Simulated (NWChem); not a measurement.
**One shape, several levels: CH3 (methyl radical)**

Wanted: a comparison of 6 runs (UHF/STO-3G, UHF/3-21G, UB3LYP/6-31G*, UCR-CCSD(T)/cc-pVTZ, UMP3/cc-pVTZ) of CH3 (methyl radical). 

The results are computed with NWChem 7.3.0.

21 further runs of the same task are left out: 1 that didn't finish, 20 set aside as unsound or not needed.

**What is known from experiment.**

The values concern the free radical, except for two hyperfine splittings taken in condensed surroundings.

The adiabatic ionisation energy from ZEKE photoelectron spectroscopy of the gas-phase radical is 9.8380 ± 0.0004 eV, as compiled in [4]. Other reference works give 9.843 eV [5] and 9.84 eV [6] for the first ionisation energy.

The compiled electron affinity is 0.08 ± 0.03 eV [1]. Photoelectron imaging at 3.5 eV of a fragment from photodissociated pyruvate anions gave an adiabatic value of about 0.1 eV; the fragment was identified as CH₃⁻ with the help of a molecular dynamics simulation [2]. This is a consistency check rather than a finer measurement.

The compiled enthalpy of formation at 298 K is 145.7 kJ/mol [7] or 146.7 kJ/mol [8], and a standard value of 145.7 kJ/mol also appears in [9]. At 0 K it is 150.0 kJ/mol [8], the more direct counterpart of a calculation without thermal terms. At 298.16 K the gas has a compiled heat capacity Cp of 9.25 cal/(mol K) and an entropy of 46.38 cal/(mol K) [3].

The compiled H₂C–H dissociation energy is 462 kJ/mol [5], which matches a bond enthalpy near 298 K. A static well depth lies higher by roughly 30 kJ/mol, mainly because the radical loses zero-point energy when the bond breaks.

The radical is planar, with H–C–H angles of 120° [11]. Compiled C–H lengths are 1.074 Å [5], 1.079 Å [11] and 1.091 Å [10]. The last is unusually long against the accepted length of about 1.08 Å, and the other two are not a test at the level of a few thousandths of an ångström.

The isotropic ¹³C coupling, measured by EPR in liquid solution, is 3.85 mT as compiled in [13]. Out-of-plane vibration mixes carbon s character into the singly occupied orbital, so a calculation at the fixed planar geometry should fall below this value.

For CD₃, made by 248 nm photolysis of CD₃CN in a frozen ionic liquid at 50 K, the line separation is 3.3 G, against a quoted literature value of 3.4 G; the lines overlap the signal of another radical [12]. A calculated proton coupling must be divided by about 6.5 before its magnitude is compared.

Sources

[1] a printed reference work, on electron affinities of molecules and radicals
[2] "Photochemistry of the pyruvate anion produces CO2, CO, CH3–, CH3, and a low energy electron" (2022, doi:10.1038/s41467-022-28582-4)
[3] a printed reference work, on ab initio thermochemistry of hydrogen abstraction reactions
[4] a printed reference work, on photoelectron spectroscopy and thermochemistry of reactive organic molecules
[5] a printed reference work, on structure and properties of AH3 type molecules
[6] a printed reference work, on gas-phase proton affinities and ionisation energies
[7] a printed reference work, on hydrocarbon photochemistry in outer planet atmospheres
[8] a printed reference work, on gas-phase enthalpies of formation of atmospheric species
[9] a printed reference work, on standard thermodynamic properties of chemical substances
[10] a printed reference work, on fitting interatomic potentials for hydrocarbons
[11] a printed reference work, on INDO calculated versus experimental small molecule geometries
[12] "EPR Study of Radicals in Irradiated Ionic Liquids and Implications for the Radiation Stability of Ionic Liquid-Based Extraction Systems" (2007, arXiv:physics/0703027)
[13] a printed reference work, on EPR hyperfine couplings of sigma-type organic radicals

This is context; the session makes no direct comparison.

## Step 1: The structure to begin with

CH3 has 4 atoms, charge 0, and is taken as a doublet. SMILES: `[CH3]`. The C1–H3 distance was set to 1.944 Å, away from the relaxed value. At this shape a bond of the SMILES string is far longer than usual.

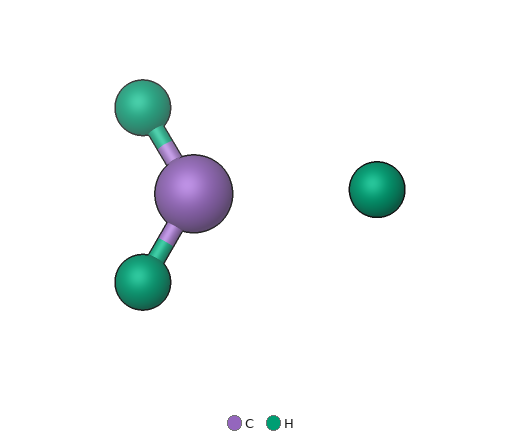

The structure, seen from a chosen angle (carbon purple, hydrogen teal).

## Step 2: The energy at UHF/STO-3G (run 1)

Contents of run.py:

```python
from ase import Atoms
from ase.calculators.nwchem import NWChem

atoms = Atoms(['C', 'H', 'H', 'H'], positions=[
    [0.706523, 0.134073, 0.478935],
    [0.797723, 1.035973, 1.066135],
    [-0.883200, -0.167600, -0.598700],
    [1.498523, -0.600227, 0.490335],
])

calc = NWChem(
    label='ch3',
    theory='scf',
    memory='2200 mb',
    basis='STO-3G',
    basispar='spherical bse',
    scf={'nopen': '1', 'uhf': None, 'thresh': '1e-08', 'maxiter': '80'},
    task='energy',
)
atoms.calc = calc

e = atoms.get_potential_energy()
print(f"E = {e:.6f} eV")
```

The run is started by

```sh
$ export ASE_NWCHEM_COMMAND="nwchem PREFIX.nwi > PREFIX.nwo"
$ python run.py
```

Log:

```text
E = -1059.120069 eV
```

The calculator wrote ch3.nwi:

```
title "ch3"

permanent_dir ch3

scratch_dir ch3

start ch3

geometry units angstrom nocenter noautosym noautoz
  C  7.0652300000000001e-01 1.3407300000000000e-01 4.7893500000000000e-01
  H  7.9772299999999996e-01 1.0359730000000000e+00 1.0661350000000001e+00
  H  -8.8319999999999999e-01 -1.6760000000000000e-01 -5.9870000000000001e-01
  H  1.4985230000000000e+00 -6.0022699999999996e-01 4.9033500000000002e-01
end

memory 2200 mb

basis spherical bse noprint
   * library STO-3G
end

scf
  nopen 1
  uhf
  thresh 1e-08
  maxiter 80
end

task scf energy
```

ch3.nwo:

```text
Northwest Computational Chemistry Package (NWChem) 7.3.0
             --------------------------------------------------------

           Job information
           ---------------

    nwchem branch   = 7.3.0
    use scalapack   = T
    input           = ch3.nwi
    prefix          = ch3.
    data base       = ch3/ch3.db
    status          = startup
    nproc           =        1

           Memory information
           ------------------

[... 5 lines left out ...]
    hardfail = no
[... 107 lines left out ...]
 1-e energy   =     -68.260427
[... 9 lines left out ...]
 Convergence threshold     :          1.000E-08
[... 18 lines left out ...]
      One electron energy =    -68.369086715220
[... 9 lines left out ...]
          Final alpha eigenvalues
[... 81 lines left out ...]
                     UHF Final Beta Molecular Orbital Analysis
[... 105 lines left out ...]
       Multipole analysis of the density wrt the origin
       ------------------------------------------------

     L   x y z        total         alpha         beta         nuclear
     -   - - -        -----         -----         ----         -------
     0   0 0 0     -0.000000     -5.000000     -4.000000      9.000000

     1   1 0 0      0.062371     -7.045256     -3.573452     10.681079
[... 8 lines of this table left out ...]
     2   0 0 2     -5.342141     -8.697963     -7.756568     11.112389

 Task  times  cpu:        0.1s     wall:        0.1s
 Total times  cpu:        0.1s     wall:        0.1s
```

Wall time 1.1 s (1 thread of Intel Xeon Platinum 8488C (Sapphire Rapids), shared host); peak memory 0.1 GiB.

## Step 3: The energy at UHF/3-21G (run 2)

Contents of input.nw:

```
start input
title "CH3 energy"
memory 2200 mb

geometry noautosym nocenter noautoz
  C     0.706523    0.134073    0.478935
  H     0.797723    1.035973    1.066135
  H    -0.883200   -0.167600   -0.598700
  H     1.498523   -0.600227    0.490335
end

basis spherical bse
  C library 3-21G
  H library 3-21G
end

scf
  nopen 1
  uhf
  thresh 1e-08
  maxiter 80
end

task scf energy
```

The run is started by

```sh
$ nwchem input.nw > input.out
```

Log:

```text
[...]
  functions       =    15
[...]
  wavefunction    = UHF
[...]
         Total SCF energy =    -39.223160024447
      One electron energy =    -68.195894634152
      Two electron energy =     20.778646833222
 Nuclear repulsion energy =      8.194087776483
                       Sz =      0.5000
                 Sz(Sz+1) =      0.7500
                      S^2 =      1.4146
[...]
```

Wall time 0.76 s (1 thread of Intel Xeon Platinum 8488C (Sapphire Rapids), shared host); peak memory 0.099 GiB.

Runs 3 to 4 aren't shown in full; the table further down has their settings and results.

## Step 4: The energy at UCR-CCSD(T)/cc-pVTZ (run 5)

run.py: that of step 2 with these lines changed.

```diff
@@ -12,7 +12,8 @@
     label='ch3',
-    theory='scf',
+    theory='tce',
     memory='2200 mb',
-    basis='STO-3G',
+    basis='cc-pVTZ',
     basispar='spherical bse',
     scf={'nopen': '1', 'uhf': None, 'thresh': '1e-08', 'maxiter': '80'},
+    tce={'scf': None, 'cr-ccsd(t)': None, 'freeze': 'core 1', 'maxiter': '60'},
     task='energy',
@@ -21,3 +22,2 @@
 
-e = atoms.get_potential_energy()
-print(f"E = {e:.6f} eV")
+print("Total energy (eV):", round(atoms.get_potential_energy(), 6))
```

The run is started by

```sh
$ export ASE_NWCHEM_COMMAND="nwchem PREFIX.nwi > PREFIX.nwo"
$ python run.py
```

Log:

```text
Total energy (eV): -1078.332478
```

The calculator wrote ch3.nwi:

```
title "ch3"

permanent_dir ch3

scratch_dir ch3

start ch3

geometry units angstrom nocenter noautosym noautoz
  C  7.0652300000000001e-01 1.3407300000000000e-01 4.7893500000000000e-01
  H  7.9772299999999996e-01 1.0359730000000000e+00 1.0661350000000001e+00
  H  -8.8319999999999999e-01 -1.6760000000000000e-01 -5.9870000000000001e-01
  H  1.4985230000000000e+00 -6.0022699999999996e-01 4.9033500000000002e-01
end

memory 2200 mb

basis spherical bse noprint
   * library cc-pVTZ
end

scf
  nopen 1
  uhf
  thresh 1e-08
  maxiter 80
end
tce
  scf
  cr-ccsd(t)
  freeze core 1
  maxiter 60
end

task tce energy
```

ch3.nwo:

```text
Northwest Computational Chemistry Package (NWChem) 7.3.0
             --------------------------------------------------------

           Job information
           ---------------

    nwchem branch   = 7.3.0
    use scalapack   = T
    input           = ch3.nwi
    prefix          = ch3.
    data base       = ch3/ch3.db
    status          = startup
    nproc           =        1

           Memory information
           ------------------

[... 5 lines left out ...]
    hardfail = no
[... 117 lines left out ...]
 Convergence threshold     :          1.000E-08
[... 21 lines left out ...]
      One electron energy =    -68.498983450910
[... 29 lines left out ...]
          Final beta eigenvalues
[... 476 lines left out ...]
 CCSD total energy / hartree       =       -39.622401593463223
[... 5 lines left out ...]
 Doubles contributions
     6a   (alpha)     5a   (beta ) ---     4a   (alpha)     4a   (beta )        0.1931780840
 CR-CCSD(T)

 CR-CCSD[T]  correction energy / hartree =        -0.006082655351963
 CR-CCSD[T] correlation energy / hartree =        -0.174351008328789
 CR-CCSD[T] total energy / hartree       =       -39.628484248815184
 CR-CCSD(T)  correction energy / hartree =        -0.005586392552596
 CR-CCSD(T) correlation energy / hartree =        -0.173854745529421
 CR-CCSD(T) total energy / hartree       =       -39.627987986015818

 Task  times  cpu:       38.4s     wall:       38.4s
 Total times  cpu:       38.4s     wall:       38.4s
```

Run time: 40 s. Hardware: 1 thread of Intel Xeon Platinum 8488C (Sapphire Rapids), shared host; peak memory 0.9 GiB.

## Step 5: The energy at UMP3/cc-pVTZ (run 6)

Contents of run.py:

```python
from ase import Atoms
from ase.calculators.nwchem import NWChem

system = Atoms('CHHH', positions=[
    [0.706523, 0.134073, 0.478935],
    [0.797723, 1.035973, 1.066135],
    [-0.883200, -0.167600, -0.598700],
    [1.498523, -0.600227, 0.490335],
])

calc = NWChem(
    label='calc',
    theory='tce',
    memory='2200 mb',
    basis='cc-pVTZ',
    basispar='spherical bse',
    scf={'nopen': '1', 'uhf': None, 'thresh': '1e-08', 'maxiter': '80'},
    tce={'scf': None, 'mbpt3': None, 'freeze': 'core 1', 'maxiter': '60'},
    task='energy',
)
system.calc = calc

print(f"energy = {system.get_potential_energy():.6f} eV")
```

The run is started by

```sh
$ export ASE_NWCHEM_COMMAND="nwchem PREFIX.nwi > PREFIX.nwo"
$ python run.py
```

Log:

```text
energy = -1077.637368 eV
```

The calculator wrote calc.nwi:

```
title "calc"

permanent_dir calc

scratch_dir calc

start calc

geometry units angstrom nocenter noautosym noautoz
  C  7.0652300000000001e-01 1.3407300000000000e-01 4.7893500000000000e-01
  H  7.9772299999999996e-01 1.0359730000000000e+00 1.0661350000000001e+00
  H  -8.8319999999999999e-01 -1.6760000000000000e-01 -5.9870000000000001e-01
  H  1.4985230000000000e+00 -6.0022699999999996e-01 4.9033500000000002e-01
end

memory 2200 mb

basis spherical bse noprint
   * library cc-pVTZ
end

scf
  nopen 1
  uhf
  thresh 1e-08
  maxiter 80
end
tce
  scf
  mbpt3
  freeze core 1
  maxiter 60
end

task tce energy
```

calc.nwo:

```text
Northwest Computational Chemistry Package (NWChem) 7.3.0
             --------------------------------------------------------

           Job information
           ---------------

    nwchem branch   = 7.3.0
    use scalapack   = T
    input           = calc.nwi
    prefix          = calc.
    data base       = calc/calc.db
    status          = startup
    nproc           =        1

           Memory information
           ------------------

[... 5 lines left out ...]
    hardfail = no
[... 117 lines left out ...]
 Convergence threshold     :          1.000E-08
[... 21 lines left out ...]
      One electron energy =    -68.498983450910
[... 29 lines left out ...]
          Final beta eigenvalues
[... 431 lines left out ...]
 MBPT(2) total energy / hartree       =       -39.584652945563249
[... 1 line left out ...]
 MBPT(3) iterations
 --------------------------------------------------------
 Iter          Residuum       Correlation     Cpu    Wall
 --------------------------------------------------------
    1   0.1186253058322   0.0000000000000     0.2     0.2
    2   0.0000000000942  -0.0177901935216     0.2     0.2
 --------------------------------------------------------
 Iterations converged
 MBPT(3) correlation energy / hartree =        -0.017790193521579
 MBPT(3) total energy / hartree       =       -39.602443139084826

 Task  times  cpu:       20.5s     wall:       20.5s
 Total times  cpu:       20.5s     wall:       20.5s
```

Wall time 22 s (1 thread of Intel Xeon Platinum 8488C (Sapphire Rapids), shared host); peak memory 0.9 GiB.

## Step 6: All runs side by side

| run | level | Cartesian functions | iteration cap | energy (Eh) | HOMO energy (eV) | LUMO energy (eV) | ⟨S²⟩ | wall time |
| --- | --- | --- | --- | --- | --- | --- | --- | --- |
| 1 | UHF/STO-3G | no | 80 | -38.921945 | -9.99 | 8.92 | 1.520 | 1.1 s |
| 2 | UHF/3-21G | no | 80 | -39.223160 | -11.22 | 3.99 | 1.415 | 0.76 s |
| 3 | UB3LYP/6-31G* (Cartesian functions) | yes | 100 | -39.703968 | – | – | 0.897 | 7.2 s |
| 4 | UB3LYP/6-31G* (spherical functions) | no | 100 | -39.703112 | -6.47 | -1.80 | 0.897 | 6.9 s |
| 5 | UCR-CCSD(T)/cc-pVTZ | no | 80 | -39.627988 | -11.25 | 2.43 | 1.405 | 40 s |
| 6 | UMP3/cc-pVTZ | no | 80 | -39.602443 | -11.25 | 2.43 | 1.405 | 22 s |

## Step 7: Results

| quantity | value |
| --- | --- |
| run 6: total energy | -39.60244 Eh |
| run 6: HOMO energy (Hartree–Fock orbitals) (highest over α and β) | -11.25 eV |
| run 6: LUMO energy (Hartree–Fock orbitals) (lowest over α and β) | 2.43 eV |
| run 6: correlation energy (1 core orbital frozen) | -148.3 mEh |
| run 6: ⟨S²⟩ of the reference determinant | 1.405 |

In words: Over runs 1, 2, 4 the dipole moment (its size) runs from 0.19 D (UHF/STO-3G) to 0.65 D (UB3LYP/6-31G*). The two ends differ in method and basis. In run 1 the basis is minimal, so the values are rough. Spin contamination of the reference: run 1 ⟨S²⟩ = 1.52, run 2 ⟨S²⟩ = 1.41, run 5 ⟨S²⟩ = 1.41, run 6 ⟨S²⟩ = 1.41, run 3 ⟨S²⟩ = 0.90, run 4 ⟨S²⟩ = 0.90. Where it is this large, the reference is a mixture of spin states, and values that rest on it are in doubt. All runs together took 78 s, the longest 40 s.
